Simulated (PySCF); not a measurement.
# H4Si: levels of theory

Aim: for H4Si, compare levels of theory; the runs are relaxation and vibrations and intensities.

Computed with PySCF 2.14.0 (relaxation, b3lyp, aug-cc-pvtz, and further levels as typed in the inputs, unless a step's input says otherwise).

**What is known from experiment.**

All values here are for the gas-phase molecule and come from reference works, so they suit general comparison rather than fine tests. The Si–H bond length is given as 1.480 ± 0.005 Å [3], with 1.479 Å [1] and 1.481 Å [2] beside it.

The vibrational fundamentals include the symmetric stretch ν₁ (a₁) at 2187.0 cm⁻¹, the antisymmetric stretch ν₃ (t₂) at 2190.6 cm⁻¹ and the bend ν₄ (t₂) at 914.2 cm⁻¹ [7]. Anharmonicity puts the observed stretches roughly 80 cm⁻¹ below harmonic frequencies, far more than the gap between the two.

The standard enthalpy of formation of the gas is 34.3 kJ/mol [4]; another compilation gives 8.2 kcal/mol at 298.15 K [6], which is the same value within rounding. Relative to a static reaction energy from solid silicon and H₂, zero-point motion raises the enthalpy by about 20 kJ/mol, and thermal terms at room temperature lower it by about 10 kJ/mol.

The first ionisation energy is 11.00 ± 0.02 eV [10]. This corresponds to the adiabatic threshold; vertical ionisation lies more than 1 eV higher, because the cation distorts strongly from the tetrahedral shape.

For the Si 2p core level, Rydberg series limits in soft X-ray absorption lie at 107.2 eV (2p₃/₂) and 107.8 eV (2p₁/₂) [9]. The difference of 0.6 eV is the spin-orbit splitting. Photoelectron spectroscopy gives a Si 2p binding energy of 107.1 eV [12], slightly below both limits.

Gas-kinetic measurements give Arrhenius activation energies for hydrogen abstraction. For attack by CF₃ they are 4.9 kcal/mol with SiH₄ and 6.0 kcal/mol with SiD₄; for CH₃ they are 6.9 and 8.2 kcal/mol [8]. Deuteration thus raises the activation energy by 1.1 and 1.3 kcal/mol, in the direction expected from the lower zero-point energy of the Si–D bond. These are fitted rate parameters, not classical barrier heights.

The remaining values are less secure. The bend ν₂ (e) is listed at 974.6 cm⁻¹ [7], a little above the usual value of about 970 cm⁻¹. Stretching frequencies of 2180 cm⁻¹ (symmetric) and 2183 cm⁻¹ (antisymmetric) [1] are old and several cm⁻¹ too low. A formation enthalpy of 30.54 kJ/mol [5] is likewise an older figure, below the now usual 34 kJ/mol. The average dipole polarizability of 5.44 × 10⁻²⁴ cm³ [11] is unusually high, the usual value being about 4.8 × 10⁻²⁴ cm³.

Sources

[1] a printed reference work, on XH stretching frequencies of simple hydrides
[2] a printed reference work, on equilibrium geometries of small hydride molecules
[3] a printed reference work, on bond lengths and angles of inorganic molecules
[4] a printed reference work, on standard thermodynamic data of inorganic substances
[5] a printed reference work, on standard thermochemical data of inorganic and organic substances
[6] a printed reference work, on standard thermochemical properties of inorganic compounds
[7] a printed reference work, on vibrational frequencies of small polyatomic molecules
[8] a printed reference work, on gas-phase hydrogen abstraction by radicals from silanes
[9] a printed reference work, on synchrotron absorption and photoionization spectroscopy of molecules
[10] a printed reference work, on ionisation energies of gas-phase atoms and small molecules
[11] a printed reference work, on average electric dipole polarizabilities of molecules
[12] a printed reference work, on core-level binding energies from photoelectron spectroscopy

The runs below aren't set against these values.

## 1. The starting structure

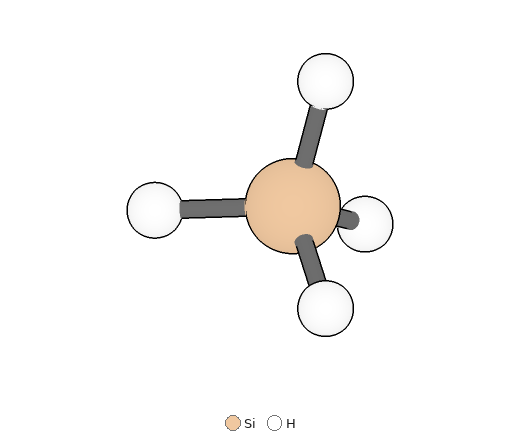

The starting structure, seen from a chosen angle (silicon light orange, hydrogen white).

As a file:

```xyz
5

Si    0.0000    0.0000    0.0000
H     0.8550    0.8550    0.8550
H    -0.8550   -0.8550    0.8550
H    -0.8550    0.8550   -0.8550
H     0.8550   -0.8550   -0.8550
```

## 2. Relaxation: H4Si

Contents of run.py:

```python
from pyscf import gto, dft
from pyscf.geomopt.geometric_solver import optimize
mol = gto.M(atom="mol.xyz", basis="aug-cc-pvtz", verbose=4)
mf = dft.RKS(mol, xc="b3lyp").density_fit().run(conv_tol=1e-9)
m = optimize(mf, maxsteps=60)
print("optimised structure (A):")
for k in range(m.natm): print(m.atom_symbol(k), *(f"{x:.8f}" for x in m.atom_coords(unit="A")[k]))
```

The run is started by

```sh
> python run.py
```

Output:

```text
[INPUT] num. atoms = 5
[INPUT] num. electrons = 18
[INPUT] charge = 0
[INPUT] spin (= nelec alpha-beta = 2S) = 0
[INPUT] symmetry False subgroup None
[INPUT] Mole.unit = angstrom
[INPUT] Symbol           X                Y                Z      unit          X                Y                Z       unit  Magmom
[INPUT]  1 Si     0.000000000000   0.000000000000   0.000000000000 AA    0.000000000000   0.000000000000   0.000000000000 Bohr   0.0
[INPUT]  2 H      0.855000000000   0.855000000000   0.855000000000 AA    1.615715836503   1.615715836503   1.615715836503 Bohr   0.0
[INPUT]  3 H     -0.855000000000  -0.855000000000   0.855000000000 AA   -1.615715836503  -1.615715836503   1.615715836503 Bohr   0.0
[INPUT]  4 H     -0.855000000000   0.855000000000  -0.855000000000 AA   -1.615715836503   1.615715836503  -1.615715836503 Bohr   0.0
[INPUT]  5 H      0.855000000000  -0.855000000000  -0.855000000000 AA    1.615715836503  -1.615715836503  -1.615715836503 Bohr   0.0

nuclear repulsion = 21.3236354065482
number of shells = 49
number of NR pGTOs = 175
number of NR cGTOs = 142
basis = aug-cc-pvtz
ecp = {}

******** <class 'pyscf.df.df_jk.DFRKS'> ********
method = DFRKS
initial guess = minao
damping factor = 0
level_shift factor = 0
DIIS = <class 'pyscf.scf.diis.CDIIS'>
diis_start_cycle = 1
diis_space = 8
diis_damp = 0
SCF conv_tol = 1e-09
SCF conv_tol_grad = None
SCF max_cycles = 50
direct_scf = False
XC library pyscf.dft.libxc version 7.0.0
    S. Lehtola, C. Steigemann, M. J.T. Oliveira, and M. A.L. Marques.,  SoftwareX 7, 1–5 (2018)
XC functionals = b3lyp
    P. J. Stephens, F. J. Devlin, C. F. Chabalowski, and M. J. Frisch.,  J. Phys. Chem. 98, 11623 (1994)
radial grids:
    Treutler-Ahlrichs [JCP 102, 346 (1995); DOI:10.1063/1.469408] (M4) radial grids

becke partition: Becke, JCP 88, 2547 (1988); DOI:10.1063/1.454033
pruning grids: <function nwchem_prune at 0x7f2d8b32f100>
grids dens level: 3
symmetrized grids: False
atomic radii adjust function: <function treutler_atomic_radii_adjust at 0x7f2d8b3540e0>
small_rho_cutoff = 0
Set gradient conv threshold to 3.16228e-05
Initial guess from minao.
tot grids = 58416
******** <class 'pyscf.df.df.DF'> ********
auxbasis = aug-cc-pvtz-jkfit
init E= -291.644362094059
  HOMO = -0.37306484929504  LUMO = -0.0203694866887059  gap/eV = 9.59733
cycle= 1 E= -291.916418783715  delta_E= -0.272  |g|= 0.113  |ddm|= 2.15
  HOMO = -0.349864918302177  LUMO = -0.00837659221476272  gap/eV = 9.29237
cycle= 2 E= -291.918526000435  delta_E= -0.00211  |g|= 0.0369  |ddm|= 0.329
  HOMO = -0.354242293174257  LUMO = -0.00934659343826993  gap/eV = 9.38509
cycle= 3 E= -291.918664521403  delta_E= -0.000139  |g|= 0.00658  |ddm|= 0.111
  HOMO = -0.355865719280384  LUMO = -0.00971134649901728  gap/eV = 9.41934
cycle= 4 E= -291.918671098691  delta_E= -6.58e-06  |g|= 0.00155  |ddm|= 0.0143
  HOMO = -0.355343073535564  LUMO = -0.00958886141198967  gap/eV = 9.40845
cycle= 5 E= -291.918671984236  delta_E= -8.86e-07  |g|= 0.000184  |ddm|= 0.00193
  HOMO = -0.355342508906177  LUMO = -0.0095884813225009  gap/eV = 9.40845
cycle= 6 E= -291.918671994763  delta_E= -1.05e-08  |g|= 3.48e-06  |ddm|= 0.00023
  HOMO = -0.355342369838103  LUMO = -0.00958853161862727  gap/eV = 9.40844
cycle= 7 E= -291.918671994768  delta_E= -4.72e-12  |g|= 1.32e-07  |ddm|= 4.22e-05
  HOMO = -0.35534236459922  LUMO = -0.00958853700289275  gap/eV = 9.40844
Extra cycle  E= -291.918671994768  delta_E= -4.55e-13  |g|= 4.72e-08  |ddm|= 8.12e-07
converged SCF energy = -291.918671994768
Create scanner for <class 'pyscf.df.grad.rks.Gradients'>
Create scanner for <class 'pyscf.df.df_jk.DFRKS'>

Geometry optimization cycle 1
Cartesian coordinates (Angstrom)
 Atom        New coordinates             dX        dY        dZ
  Si   0.000000   0.000000   0.000000    0.000000  0.000000  0.000000
   H   0.855000   0.855000   0.855000    0.000000  0.000000  0.000000
   H  -0.855000  -0.855000   0.855000    0.000000  0.000000  0.000000
   H  -0.855000   0.855000  -0.855000    0.000000  0.000000  0.000000
   H   0.855000  -0.855000  -0.855000    0.000000  0.000000  0.000000

WARN: Mole.unit (angstrom) is changed to Bohr

New geometry
   1 Si     0.000000000000   0.000000000000   0.000000000000 AA    0.000000000000   0.000000000000   0.000000000000 Bohr
   2 H      0.855000000000   0.855000000000   0.855000000000 AA    1.615715836503   1.615715836503   1.615715836503 Bohr
   3 H     -0.855000000000  -0.855000000000   0.855000000000 AA   -1.615715836503  -1.615715836503   1.615715836503 Bohr
   4 H     -0.855000000000   0.855000000000  -0.855000000000 AA   -1.615715836503   1.615715836503  -1.615715836503 Bohr
   5 H      0.855000000000  -0.855000000000  -0.855000000000 AA    1.615715836503  -1.615715836503  -1.615715836503 Bohr

******** <class 'pyscf.scf.hf.DFRKS_Scanner'> ********
method = DFRKS_Scanner
initial guess = minao
damping factor = 0
level_shift factor = 0
DIIS = <class 'pyscf.scf.diis.CDIIS'>
diis_start_cycle = 1
diis_space = 8
diis_damp = 0
SCF conv_tol = 1e-09
SCF conv_tol_grad = None
SCF max_cycles = 50
direct_scf = False
XC library pyscf.dft.libxc version 7.0.0
    S. Lehtola, C. Steigemann, M. J.T. Oliveira, and M. A.L. Marques.,  SoftwareX 7, 1–5 (2018)
XC functionals = b3lyp
    P. J. Stephens, F. J. Devlin, C. F. Chabalowski, and M. J. Frisch.,  J. Phys. Chem. 98, 11623 (1994)
radial grids:
    Treutler-Ahlrichs [JCP 102, 346 (1995); DOI:10.1063/1.469408] (M4) radial grids

becke partition: Becke, JCP 88, 2547 (1988); DOI:10.1063/1.454033
pruning grids: <function nwchem_prune at 0x7f2d8b32f100>
grids dens level: 3
symmetrized grids: False
atomic radii adjust function: <function treutler_atomic_radii_adjust at 0x7f2d8b3540e0>
small_rho_cutoff = 0
Set gradient conv threshold to 3.16228e-05
tot grids = 58416
******** <class 'pyscf.df.df.DF'> ********
auxbasis = aug-cc-pvtz-jkfit
init E= -291.918671994768
  HOMO = -0.355342358871611  LUMO = -0.00958853659062875  gap/eV = 9.40844
cycle= 1 E= -291.91867199477  delta_E= -2.1e-12  |g|= 3.33e-08  |ddm|= 7.85e-08
  HOMO = -0.355342365331508  LUMO = -0.00958853819057737  gap/eV = 9.40844
Extra cycle  E= -291.918671994772  delta_E= -1.59e-12  |g|= 2.36e-08  |ddm|= 6.18e-08
converged SCF energy = -291.918671994772

******** <class 'pyscf.grad.rhf.Gradients_Scanner'> for <class 'pyscf.scf.hf.DFRKS_Scanner'> ********
unit = Eh/Bohr
grid_response = False
--------------- DFRKS_Scanner gradients ---------------
         x                y                z
0 Si    -0.0000000000    -0.0000000000     0.0000000000
1 H    -0.0003362646    -0.0003362646    -0.0003362646
2 H     0.0003362646     0.0003362646    -0.0003362646
3 H     0.0003362646    -0.0003362646     0.0003362646
4 H    -0.0003362646     0.0003362646     0.0003362646
----------------------------------------------
cycle 1: E = -291.918671995  dE = -291.919  norm(grad) = 0.00116485

Geometry optimization cycle 2
Cartesian coordinates (Angstrom)
 Atom        New coordinates             dX        dY        dZ
  Si   0.000000   0.000000   0.000000    0.000000  0.000000  0.000000
   H   0.856004   0.856004   0.856004    0.001004  0.001004  0.001004
   H  -0.856004  -0.856004   0.856004   -0.001004 -0.001004  0.001004
   H  -0.856004   0.856004  -0.856004   -0.001004  0.001004 -0.001004
   H   0.856004  -0.856004  -0.856004    0.001004 -0.001004 -0.001004
New geometry
   1 Si     0.000000000000   0.000000000000   0.000000000000 AA    0.000000000001   0.000000000000   0.000000000000 Bohr
   2 H      0.856003603380   0.856003603380   0.856003603380 AA    1.617612372029   1.617612372028   1.617612372028 Bohr
   3 H     -0.856003603379  -0.856003603379   0.856003603379 AA   -1.617612372027  -1.617612372028   1.617612372028 Bohr
   4 H     -0.856003603379   0.856003603380  -0.856003603379 AA   -1.617612372027   1.617612372028  -1.617612372027 Bohr
   5 H      0.856003603380  -0.856003603379  -0.856003603379 AA    1.617612372028  -1.617612372027  -1.617612372028 Bohr

******** <class 'pyscf.scf.hf.DFRKS_Scanner'> ********
method = DFRKS_Scanner
initial guess = minao
damping factor = 0
level_shift factor = 0
DIIS = <class 'pyscf.scf.diis.CDIIS'>
diis_start_cycle = 1
diis_space = 8
diis_damp = 0
SCF conv_tol = 1e-09
SCF conv_tol_grad = None
SCF max_cycles = 50
direct_scf = False
XC library pyscf.dft.libxc version 7.0.0
    S. Lehtola, C. Steigemann, M. J.T. Oliveira, and M. A.L. Marques.,  SoftwareX 7, 1–5 (2018)
XC functionals = b3lyp
    P. J. Stephens, F. J. Devlin, C. F. Chabalowski, and M. J. Frisch.,  J. Phys. Chem. 98, 11623 (1994)
radial grids:
    Treutler-Ahlrichs [JCP 102, 346 (1995); DOI:10.1063/1.469408] (M4) radial grids

becke partition: Becke, JCP 88, 2547 (1988); DOI:10.1063/1.454033
pruning grids: <function nwchem_prune at 0x7f2d8b32f100>
grids dens level: 3
symmetrized grids: False
atomic radii adjust function: <function treutler_atomic_radii_adjust at 0x7f2d8b3540e0>
small_rho_cutoff = 0
Set gradient conv threshold to 3.16228e-05
tot grids = 58416
******** <class 'pyscf.df.df.DF'> ********
auxbasis = aug-cc-pvtz-jkfit
init E= -291.916854335336
  HOMO = -0.35648339520771  LUMO = -0.0103835982396223  gap/eV = 9.41786
cycle= 1 E= -291.91867471947  delta_E= -0.00182  |g|= 0.00134  |ddm|= 0.0304
  HOMO = -0.354937109668312  LUMO = -0.009620017838186  gap/eV = 9.39656
cycle= 2 E= -291.918675248101  delta_E= -5.29e-07  |g|= 0.000912  |ddm|= 0.0029
  HOMO = -0.355177210228918  LUMO = -0.00967974789480586  gap/eV = 9.40146
cycle= 3 E= -291.91867555077  delta_E= -3.03e-07  |g|= 0.000148  |ddm|= 0.00117
  HOMO = -0.35519341350984  LUMO = -0.00968562208112367  gap/eV = 9.40175
cycle= 4 E= -291.918675552604  delta_E= -1.83e-09  |g|= 6.47e-06  |ddm|= 0.000299
  HOMO = -0.355197919975515  LUMO = -0.00968769649573353  gap/eV = 9.40181
cycle= 5 E= -291.918675552618  delta_E= -1.36e-11  |g|= 8.75e-07  |ddm|= 1.86e-05
  HOMO = -0.355197834038701  LUMO = -0.00968776180907405  gap/eV = 9.40181
Extra cycle  E= -291.918675552617  delta_E= 1.08e-12  |g|= 5.11e-07  |ddm|= 2.28e-06
converged SCF energy = -291.918675552617

******** <class 'pyscf.grad.rhf.Gradients_Scanner'> for <class 'pyscf.scf.hf.DFRKS_Scanner'> ********
unit = Eh/Bohr
grid_response = False
--------------- DFRKS_Scanner gradients ---------------
         x                y                z
0 Si     0.0000000000     0.0000000000     0.0000000000
1 H     0.0000247894     0.0000247894     0.0000247894
2 H    -0.0000247894    -0.0000247894     0.0000247894
3 H    -0.0000247894     0.0000247894    -0.0000247894
4 H     0.0000247894    -0.0000247894    -0.0000247894
----------------------------------------------
cycle 2: E = -291.918675553  dE = -3.55785e-06  norm(grad) = 8.58729e-05

Geometry optimization cycle 3
Cartesian coordinates (Angstrom)
 Atom        New coordinates             dX        dY        dZ
  Si   0.000000   0.000000  -0.000000   -0.000000  0.000000 -0.000000
   H   0.855935   0.855935   0.855935   -0.000069 -0.000069 -0.000069
   H  -0.855935  -0.855935   0.855935    0.000069  0.000069 -0.000069
   H  -0.855935   0.855935  -0.855935    0.000069 -0.000069  0.000069
   H   0.855935  -0.855935  -0.855935   -0.000069  0.000069  0.000069
New geometry
   1 Si     0.000000000000   0.000000000000  -0.000000000000 AA    0.000000000001   0.000000000001  -0.000000000000 Bohr
   2 H      0.855934697609   0.855934697608   0.855934697608 AA    1.617482158993   1.617482158992   1.617482158991 Bohr
   3 H     -0.855934697608  -0.855934697608   0.855934697608 AA   -1.617482158991  -1.617482158991   1.617482158992 Bohr
   4 H     -0.855934697608   0.855934697608  -0.855934697608 AA   -1.617482158992   1.617482158992  -1.617482158992 Bohr
   5 H      0.855934697608  -0.855934697608  -0.855934697609 AA    1.617482158992  -1.617482158991  -1.617482158992 Bohr

******** <class 'pyscf.scf.hf.DFRKS_Scanner'> ********
method = DFRKS_Scanner
initial guess = minao
damping factor = 0
level_shift factor = 0
DIIS = <class 'pyscf.scf.diis.CDIIS'>
diis_start_cycle = 1
diis_space = 8
diis_damp = 0
SCF conv_tol = 1e-09
SCF conv_tol_grad = None
SCF max_cycles = 50
direct_scf = False
XC library pyscf.dft.libxc version 7.0.0
    S. Lehtola, C. Steigemann, M. J.T. Oliveira, and M. A.L. Marques.,  SoftwareX 7, 1–5 (2018)
XC functionals = b3lyp
    P. J. Stephens, F. J. Devlin, C. F. Chabalowski, and M. J. Frisch.,  J. Phys. Chem. 98, 11623 (1994)
radial grids:
    Treutler-Ahlrichs [JCP 102, 346 (1995); DOI:10.1063/1.469408] (M4) radial grids

becke partition: Becke, JCP 88, 2547 (1988); DOI:10.1063/1.454033
pruning grids: <function nwchem_prune at 0x7f2d8b32f100>
grids dens level: 3
symmetrized grids: False
atomic radii adjust function: <function treutler_atomic_radii_adjust at 0x7f2d8b3540e0>
small_rho_cutoff = 0
Set gradient conv threshold to 3.16228e-05
tot grids = 58416
******** <class 'pyscf.df.df.DF'> ********
auxbasis = aug-cc-pvtz-jkfit
init E= -291.91879970922
  HOMO = -0.355119846390602  LUMO = -0.0096333870406351  gap/eV = 9.40117
cycle= 1 E= -291.918675566868  delta_E= 0.000124  |g|= 9.14e-05  |ddm|= 0.00207
  HOMO = -0.355225600429453  LUMO = -0.0096855605948285  gap/eV = 9.40262
cycle= 2 E= -291.918675569344  delta_E= -2.48e-09  |g|= 6.25e-05  |ddm|= 0.000198
  HOMO = -0.355209164408573  LUMO = -0.00968147056631707  gap/eV = 9.40229
cycle= 3 E= -291.918675570763  delta_E= -1.42e-09  |g|= 1.01e-05  |ddm|= 8.04e-05
  HOMO = -0.355208045522036  LUMO = -0.00968106581470174  gap/eV = 9.40227
cycle= 4 E= -291.918675570777  delta_E= -1.38e-11  |g|= 4.44e-07  |ddm|= 2.05e-05
  HOMO = -0.355207684657093  LUMO = -0.00968091121713677  gap/eV = 9.40226
Extra cycle  E= -291.918675570775  delta_E= 2.27e-12  |g|= 2.17e-07  |ddm|= 1.44e-06
converged SCF energy = -291.918675570775

******** <class 'pyscf.grad.rhf.Gradients_Scanner'> for <class 'pyscf.scf.hf.DFRKS_Scanner'> ********
unit = Eh/Bohr
grid_response = False
--------------- DFRKS_Scanner gradients ---------------
         x                y                z
0 Si    -0.0000000000     0.0000000000    -0.0000000000
1 H     0.0000001166     0.0000001166     0.0000001166
2 H    -0.0000001166    -0.0000001166     0.0000001166
3 H    -0.0000001166     0.0000001166    -0.0000001166
4 H     0.0000001166    -0.0000001166    -0.0000001166
----------------------------------------------
cycle 3: E = -291.918675571  dE = -1.81581e-08  norm(grad) = 4.03786e-07
optimised structure (A):
Si 0.00000000 0.00000000 -0.00000000
H 0.85593470 0.85593470 0.85593470
H -0.85593470 -0.85593470 0.85593470
H -0.85593470 0.85593470 -0.85593470
H 0.85593470 -0.85593470 -0.85593470
```

It took 8.3 s on 2 threads of Intel Xeon 6975P-C (Granite Rapids), shared host.

(Continued in part 2 of 3.)
